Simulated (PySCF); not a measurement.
**PBE0/STO-3G run of SiCl2 (SMILES Cl[Si]Cl)**

Aim: the energy change on altering one bond length of SiCl2 at PBE0/STO-3G, from 2 runs. 

Program for the calculation: PySCF 2.14.0.

8 further runs of the same task are left out: 1 that didn't finish, 7 set aside as unsound or not needed.

**Experimental background.**

Dichlorosilylene is a bent triatomic molecule with a singlet ground state, ¹A₁. The properties below are for the gas and are quoted from reference works.

Spectroscopy gives a ground-state Si–Cl bond length r₀ of 2.068 Å and a Cl–Si–Cl angle of 101.5° [4]. The r₀ length includes zero-point motion and should exceed the equilibrium length of a static calculation by a few thousandths of an ångström. The symmetric stretch ν₁ lies at 521.6 cm⁻¹ and the bend ν₂ at 200.6 cm⁻¹ [4].

The origin T₀₀ of the transition from the ground state to the excited ¹B₁ state is at 30013.5 cm⁻¹ [4], about 3.7 eV. In the excited state the bond shortens to 2.032 Å and the angle opens to 123.4° [4]. Because the angle changes by 21.9°, a vertical excitation energy calculated at the ground-state geometry lies above T₀₀; the closer counterpart is the energy difference between the two relaxed states, corrected for their zero-point energies. Laser-induced fluorescence detects the molecule in silicon chloride or chlorine plasmas with excitation at 320 nm [5]. That photon energy is about 0.15 eV above the origin, so the wavelength does not mark the origin itself.

For the standard enthalpy of formation of the gas, one compilation lists −171 ± 3 kJ/mol from mass spectrometry, −167 kJ/mol from tensimetric work and −163 ± 2 kJ/mol from flow, static and equilibrium measurements [1]. Other compiled values are −169 ± 3 kJ/mol at 298 K [3] and −165.64 kJ/mol [2]. These values span 8 kJ/mol, and the stated error ranges of the two extremes do not overlap. They can expose a gross error in a calculated enthalpy but are not a fine test.

Sources

[1] a printed reference work, on structures and heats of formation of silylenes
[2] a printed reference work, on thermochemical and exergy tables of inorganic chemicals
[3] a printed reference work, on enthalpies of formation of free radicals
[4] a printed reference work, on spectroscopy of triatomic heavy carbene analogs
[5] a printed reference work, on laser-induced fluorescence detection of plasma species

The runs below aren't set against these values.

## (1) The structure to begin with

SiCl2: 3 atoms, total charge 0, spin state singlet. SMILES: `Cl[Si]Cl`. Geometry: relaxed at GFN2-xTB.

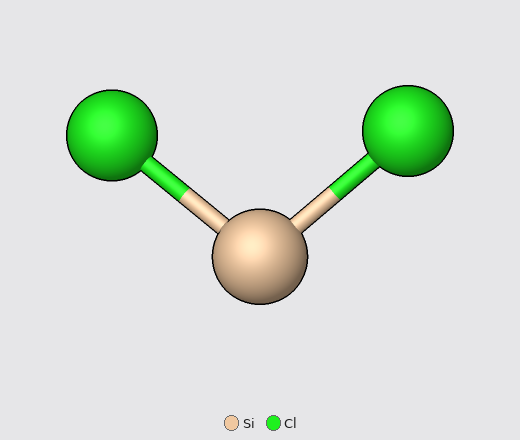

The structure, seen from a chosen angle (silicon light orange, chlorine green).

## (2) A single-point energy at PBE0/STO-3G

job.py

```python
from pyscf import gto, dft

system = gto.Mole()
system.atom = '''
Si     0.009713    -0.013134    -1.642815
Cl     2.988848    -0.035791     0.839190
Cl    -2.998561     0.048925     0.803644
'''
system.verbose = 4
system.basis = 'sto-3g'
system.unit = 'bohr'
system.max_memory = 1860
system.spin = 0
system.build()

mf = dft.RKS(system, xc='pbe0')
mf.grids.level = 5
mf.conv_tol = 1e-10
mf.kernel()
if not mf.converged:
    mf = mf.newton().run(mf.mo_coeff, mf.mo_occ)

energy = mf.e_tot
print('E(%s) = %.9f' % ('PBE0', energy))
```

Started as:

```console
OMP_NUM_THREADS=1 python job.py
```

Log:

```text
PySCF version 2.14.0

[INPUT] num. atoms = 3
[INPUT] num. electrons = 48
[INPUT] charge = 0
[INPUT] spin (= nelec alpha-beta = 2S) = 0
[INPUT] symmetry False subgroup None
[INPUT] Mole.unit = bohr
[INPUT] Symbol           X                Y                Z      unit          X                Y                Z       unit  Magmom
[INPUT]  1 Si     0.005139898250  -0.006950213488  -0.869340259758 AA    0.009713000000  -0.013134000000  -1.642815000000 Bohr   0.0
[INPUT]  2 Cl     1.581630248504  -0.018939781556   0.444080223632 AA    2.988848000000  -0.035791000000   0.839190000000 Bohr   0.0
[INPUT]  3 Cl    -1.586770146753   0.025889995044   0.425270090493 AA   -2.998561000000   0.048925000000   0.803644000000 Bohr   0.0

nuclear repulsion = 171.011947801706
number of shells = 15
number of NR pGTOs = 81
number of NR cGTOs = 27
basis = sto-3g
ecp = {}

******** <class 'pyscf.dft.rks.RKS'> ********
method = RKS
initial guess = minao
damping factor = 0
level_shift factor = 0
DIIS = <class 'pyscf.scf.diis.CDIIS'>
diis_start_cycle = 1
diis_space = 8
diis_damp = 0
SCF conv_tol = 1e-10
SCF conv_tol_grad = None
SCF max_cycles = 50
direct_scf = True
direct_scf_tol = 1e-13
XC library pyscf.dft.libxc version 7.0.0
    S. Lehtola, C. Steigemann, M. J.T. Oliveira, and M. A.L. Marques.,  SoftwareX 7, 1–5 (2018)
XC functionals = pbe0
radial grids:
    Treutler-Ahlrichs [JCP 102, 346 (1995); DOI:10.1063/1.469408] (M4) radial grids

becke partition: Becke, JCP 88, 2547 (1988); DOI:10.1063/1.454033
pruning grids: <function nwchem_prune>
grids dens level: 5
symmetrized grids: False
atomic radii adjust function: <function treutler_atomic_radii_adjust>
small_rho_cutoff = 0
Set gradient conv threshold to 1e-05
Initial guess from minao.
tot grids = 129648
init E= -1195.61271694513
  HOMO = -0.273468899352266  LUMO = -0.056934750770865  gap/eV = 5.89219
cycle= 1 E= -1196.1199528478  delta_E= -0.507  |g|= 0.346  |ddm|= 2.27
  HOMO = -0.208281599852561  LUMO = -0.0695268437976043  gap/eV = 3.77571
cycle= 2 E= -1196.08376589995  delta_E= 0.0362  |g|= 0.489  |ddm|= 1.83
  HOMO = -0.207101575350867  LUMO = -0.00790896254754711  gap/eV = 5.42031
cycle= 3 E= -1196.19676445844  delta_E= -0.113  |g|= 0.005  |ddm|= 0.964
  HOMO = -0.207226593263537  LUMO = -0.00398393804471947  gap/eV = 5.53051
cycle= 4 E= -1196.19677873355  delta_E= -1.43e-05  |g|= 0.000492  |ddm|= 0.016
  HOMO = -0.207207649423216  LUMO = -0.00402305339489073  gap/eV = 5.52893
cycle= 5 E= -1196.19677896338  delta_E= -2.3e-07  |g|= 0.00016  |ddm|= 0.00203
  HOMO = -0.207218279799162  LUMO = -0.00406269955013747  gap/eV = 5.52814
cycle= 6 E= -1196.19677897769  delta_E= -1.43e-08  |g|= 1.59e-05  |ddm|= 0.00043
  HOMO = -0.207218283761405  LUMO = -0.0040650581532865  gap/eV = 5.52808
cycle= 7 E= -1196.19677897783  delta_E= -1.37e-10  |g|= 6.16e-06  |ddm|= 6.21e-05
  HOMO = -0.207218210608038  LUMO = -0.00406538228126349  gap/eV = 5.52807
cycle= 8 E= -1196.19677897785  delta_E= -2.57e-11  |g|= 2.03e-07  |ddm|= 1.95e-05
  HOMO = -0.207218236483714  LUMO = -0.00406544772427797  gap/eV = 5.52807
Extra cycle  E= -1196.19677897785  delta_E= -9.09e-13  |g|= 1.67e-07  |ddm|= 8.68e-07
converged SCF energy = -1196.19677897785
E(PBE0) = -1196.196778978
```

Run time: 4.5 s. Hardware: 1 thread of Arm Neoverse N1, shared host; peak memory 0.22 GiB.

## (3) The distorted shape

start.xyz

```xyz
3

Si    -0.783075    -0.000955    -1.526025
Cl     1.581630    -0.018940     0.444080
Cl    -2.374985     0.031885    -0.231415
```

job.py

```python
from pyscf import gto, dft

molecule = gto.M(
    atom='start.xyz',
    verbose=3,
    basis='sto-3g',
    max_memory=1860,
)

mf = dft.RKS(molecule)
mf.xc = 'pbe0'
mf.conv_tol = 1e-10
mf.grids.level = 5
mf.kernel()
if not mf.converged:
    mf = mf.newton().run(mf.mo_coeff, mf.mo_occ)

e_final = mf.e_tot
print('Final energy', e_final)
```

Started as:

```console
OMP_NUM_THREADS=1 python job.py
```

Log:

```text
converged SCF energy = -1196.09108722754
Final energy -1196.0910872275406
```

Wall time 6 s (1 thread of Arm Neoverse N1, shared host); peak memory 0.22 GiB.

## (4) Results

Level: PBE0/STO-3G.

| quantity | value |
| --- | --- |
| first shape: total energy | -1196.19678 Eh |
| first shape: dipole moment | 2.44 D |
| first shape: HOMO energy | -5.64 eV |
| first shape: LUMO energy | -0.11 eV |
| first shape: HOMO–LUMO gap | 5.53 eV |
| distorted shape: total energy | -1196.09109 Eh |
| distorted shape: dipole moment | 6.44 D |
| distorted shape: HOMO energy | -4.07 eV |
| distorted shape: LUMO energy | -1.53 eV |
| distorted shape: HOMO–LUMO gap | 2.55 eV |
| energy change with the Si1–Cl2 bond stretched from 2.052 to 3.078 Å | 2.876 eV |

What this shows: With the Si1–Cl2 bond stretched from 2.052 to 3.078 Å the energy rises by 2.88 eV (277 kJ/mol). The first shape isn't relaxed at this level, so the change isn't measured from a minimum. A restricted reference can't describe the breaking bond well at this length. The minimal basis adds a large error of its own.
